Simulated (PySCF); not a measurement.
# HNO2 (SMILES O=NO) at 6 levels

Wanted: a comparison of 6 runs (B3LYP/STO-3G, wB97X-V/STO-3G, MP2/STO-3G, BCCD(T)/STO-3G, CCSDT/STO-3G, FCI/STO-3G) of HNO2. The job is set up through a Python script.

The results are computed with PySCF 2.14.0.

11 further runs of the same task are left out: 11 set aside as unsound or not needed.

**Experimental background.**

Nitrous acid has planar trans and cis conformers, which need separate calculations. For the ideal gas at 0 K, a reference work gives formation enthalpies from the elements of $-17.37 \pm 0.32$ kcal/mol (trans) and $-16.85 \pm 0.32$ kcal/mol (cis) [1]. Another compilation gives $-78.66$ and $-76.57$ kJ/mol, respectively, for the gas [2]; these fit room temperature rather than 0 K, since the thermal shift makes the formation enthalpy more negative by roughly 6 kJ/mol. Both place trans lower, by $0.52$ kcal/mol [1] and $2.09$ kJ/mol [2]. Zero-point energy makes the 0 K formation enthalpies less negative than static reaction energies, by roughly 5 kcal/mol. The total dipole moment of the gas-phase cis conformer is compiled as $1.423$ D [4].

Infrared spectra were taken at 11 K in solid argon, on material sublimed from electron-irradiated ice and redeposited with the argon; both conformers were identified by comparison with literature band positions [3]. The trans lines include the O–H stretch at $3568.4$ cm$^{-1}$, the N=O stretch at $1688.1$ cm$^{-1}$ and, as the lower member of a close pair, the N–O–H bend at $1263.8$ cm$^{-1}$ [3]. For cis, the N=O stretch lies at $1632.8$ cm$^{-1}$ and the N–O stretch at $850.2$ cm$^{-1}$ [3]. These are anharmonic fundamentals of a molecule held in a matrix. A harmonic calculation should place the O–H stretch higher, by roughly 200 cm$^{-1}$, mostly through anharmonicity, with a smaller contribution from the lowering of this mode by argon.

Sources

[1] a printed reference work, on enthalpies of formation of small gas molecules
[2] a printed reference work, on thermochemical data and chemical exergy of inorganic compounds
[3] "VIZSLA -- Versatile Ice Zigzag Sublimation Setup for Laboratory Astrochemistry" (2021, arXiv:2107.00445)
[4] a printed reference work, on electric dipole moments of small molecules

The runs below aren't set against these values.

### 1 The structure to begin with

HNO2: 4 atoms, total charge 0, spin state singlet. SMILES: `O=NO`. The O3–H4 distance was set to 2.130 Å, away from the relaxed value. At this shape a bond of the SMILES string is far longer than usual.

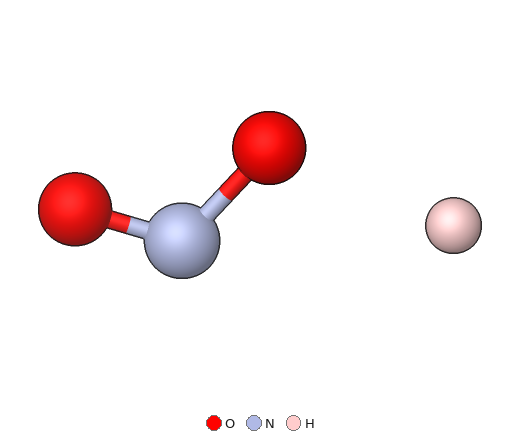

Viewed from a chosen angle; oxygen red, nitrogen light blue, hydrogen pink.

### 2 A single-point energy at B3LYP/STO-3G (run 1)

Input file job.py:

```python
from pyscf import gto, dft

mol = gto.Mole()
mol.atom = [
    ('O', (0.460053, 0.605016, 2.488787)),
    ('N', (0.354663, 0.147906, 1.404757)),
    ('O', (-0.321917, 0.975236, 0.512117)),
    ('H', (-0.386730, -0.050180, -1.353230)),
]
mol.basis = 'sto-3g'
mol.max_memory = 1860
mol.spin = 0
mol.verbose = 3
mol.charge = 0
mol.build()

mf = dft.RKS(mol)
mf.xc = 'b3lyp'
mf.grids.level = 5
mf.conv_tol = 1e-10
mf.kernel()
if not mf.converged:
    mf = mf.newton().run(mf.mo_coeff, mf.mo_occ)

e_tot = mf.e_tot
print(f'total energy: {e_tot:.8f} hartree')
```

Started as:

```console
$ OMP_NUM_THREADS=1 python job.py
```

Log:

```text
converged SCF energy = -202.666895658076
total energy: -202.66689566 hartree
```

Wall time 4.5 s (1 thread of Arm Neoverse V1, shared host); peak memory 0.18 GiB.

### 3 A single-point energy at wB97X-V/STO-3G (run 2)

Input file run.py:

```python
from pyscf import gto, dft

mol = gto.M(
    atom='O 0.460053 0.605016 2.488787; N 0.354663 0.147906 1.404757; O -0.321917 0.975236 0.512117; H -0.386730 -0.050180 -1.353230',
    max_memory=1860,
    verbose=3,
    basis='sto-3g',
    spin=0,
)

calc0 = dft.RKS(mol)
calc0.xc = 'wb97x-v'
calc0.nlcgrids.level = 1
calc0.conv_tol = 1e-10
calc0.grids.level = 5
calc0.kernel()
if not calc0.converged:
    calc0 = calc0.newton().run(calc0.mo_coeff, calc0.mo_occ)

etot = calc0.e_tot
print('E(%s) = %.9f' % ('WB97X-V', etot))
```

Started as:

```console
$ OMP_NUM_THREADS=1 python run.py
```

Log:

```text
converged SCF energy = -202.614384425006
E(WB97X-V) = -202.614384425
```

It took 19 s on 1 thread of Arm Neoverse V1, shared host; peak memory 0.18 GiB.

Runs 3 to 4 aren't shown in full; the table further down has their settings and results.

### 4 The energy at CCSDT/STO-3G (run 5)

Input file run.py:

```python
from pyscf import gto, cc

molecule = gto.Mole()
molecule.atom = '''
O    0.460053   0.605016   2.488787
N    0.354663   0.147906   1.404757
O   -0.321917   0.975236   0.512117
H   -0.386730  -0.050180  -1.353230
'''
molecule.max_memory = 1860
molecule.basis = 'sto-3g'
molecule.verbose = 3
molecule.build()

hf = molecule.RHF()
hf.conv_tol = 1e-10
hf.kernel()
if not hf.converged:
    hf = hf.newton().run(hf.mo_coeff, hf.mo_occ)

mycc = cc.CCSDT(hf, frozen=3)
mycc.kernel()
e_tot = mycc.e_tot
print('E = %.10f Eh' % e_tot)
```

Started as:

```console
$ OMP_NUM_THREADS=1 python run.py
```

Log:

```text
converged SCF energy = -201.598874257206
_make_eris_incore_RCCSDT

WARN: A large `blksize` is being used, which may cause large memory consumption
      for storing contraction intermediates. If memory is sufficient, consider using
      `pyscf.cc.rccsdt_highm.RCCSDT` instead.

RCCSDT converged
E(RCCSDT) = -201.973191007571   E_corr = -0.3743167503645752
E_corr(same-spin) = -0.0321374616701438
E_corr(oppo-spin) = -0.342179288694431
E = -201.9731910076 Eh
```

Run time: 2.9 s. Hardware: 1 thread of Arm Neoverse V1, shared host; peak memory 0.12 GiB.

### 5 A single-point energy at FCI/STO-3G (run 6)

Input file run.py:

```python
from pyscf import gto, mcscf

molecule = gto.M(
    atom='O 0.460053 0.605016 2.488787; N 0.354663 0.147906 1.404757; O -0.321917 0.975236 0.512117; H -0.386730 -0.050180 -1.353230',
    verbose=3,
    spin=0,
    basis='sto-3g',
    max_memory=1860,
)

calc0 = molecule.RHF()
calc0.conv_tol = 1e-10
calc0.kernel()
if not calc0.converged:
    calc0 = calc0.newton().run(calc0.mo_coeff, calc0.mo_occ)

cas = mcscf.CASCI(calc0, calc0.mo_coeff.shape[-1] - 3, (molecule.nelec[0] - 3, molecule.nelec[1] - 3))  # full CI above the frozen core
cas.fix_spin_(ss=0.0)
cas.kernel()
e_final = cas.e_tot
print('Final energy', e_final)
```

Started as:

```console
$ OMP_NUM_THREADS=1 python run.py
```

Log:

```text
converged SCF energy = -201.598874257206
CASCI E = -201.975919180166  E(CI) = -77.7241712673186  S^2 = 0.0000000
Final energy -201.97591918016633
```

It took 35 s on 1 thread of Arm Neoverse V1, shared host; peak memory 0.23 GiB.

### 6 All runs side by side

```
run           level  nlc grid  integration grid  energy (Eh)  dipole moment (D) of the reference  HOMO energy (eV)  LUMO energy (eV)  wall time
  1    B3LYP/STO-3G         –                 5  -202.666896                                1.14             -4.00             -2.42      4.5 s
  2  wB97X-V/STO-3G         1                 5  -202.614384                                1.36             -6.48              0.01       19 s
  3      MP2/STO-3G         –                 –  -201.876304                                1.72             -7.57              1.43     0.76 s
  4  BCCD(T)/STO-3G         –                 –  -201.971626                                   –                 –                 –      1.5 s
  5    CCSDT/STO-3G         –                 –  -201.973191                                1.72             -7.57              1.43      2.9 s
  6      FCI/STO-3G         –                 –  -201.975919                                1.72             -7.57              1.43       35 s
```

### 7 Outcome

```
                                          quantity          value
                               run 6: total energy  -201.97592 Eh
       run 6: dipole moment (Hartree–Fock density)         1.72 D
        run 6: HOMO energy (Hartree–Fock orbitals)       -7.57 eV
        run 6: LUMO energy (Hartree–Fock orbitals)        1.43 eV
      run 6: HOMO–LUMO gap (Hartree–Fock orbitals)        9.00 eV
run 6: correlation energy (3 core orbitals frozen)     -377.0 mEh
```

What this shows: Against full CI in this basis: MP2 +99.6 mEh; BCCD(T) +4.3 mEh; CCSDT +2.7 mEh. Totals of different functionals can't be ranked against each other. In runs 1, 2, 3, 4, 5, 6 the basis is minimal, so the values are rough. In runs 1, 2, 3 a closed-shell determinant meets a far-stretched bond, which it describes badly. All runs together took 64 s, the longest 35 s.
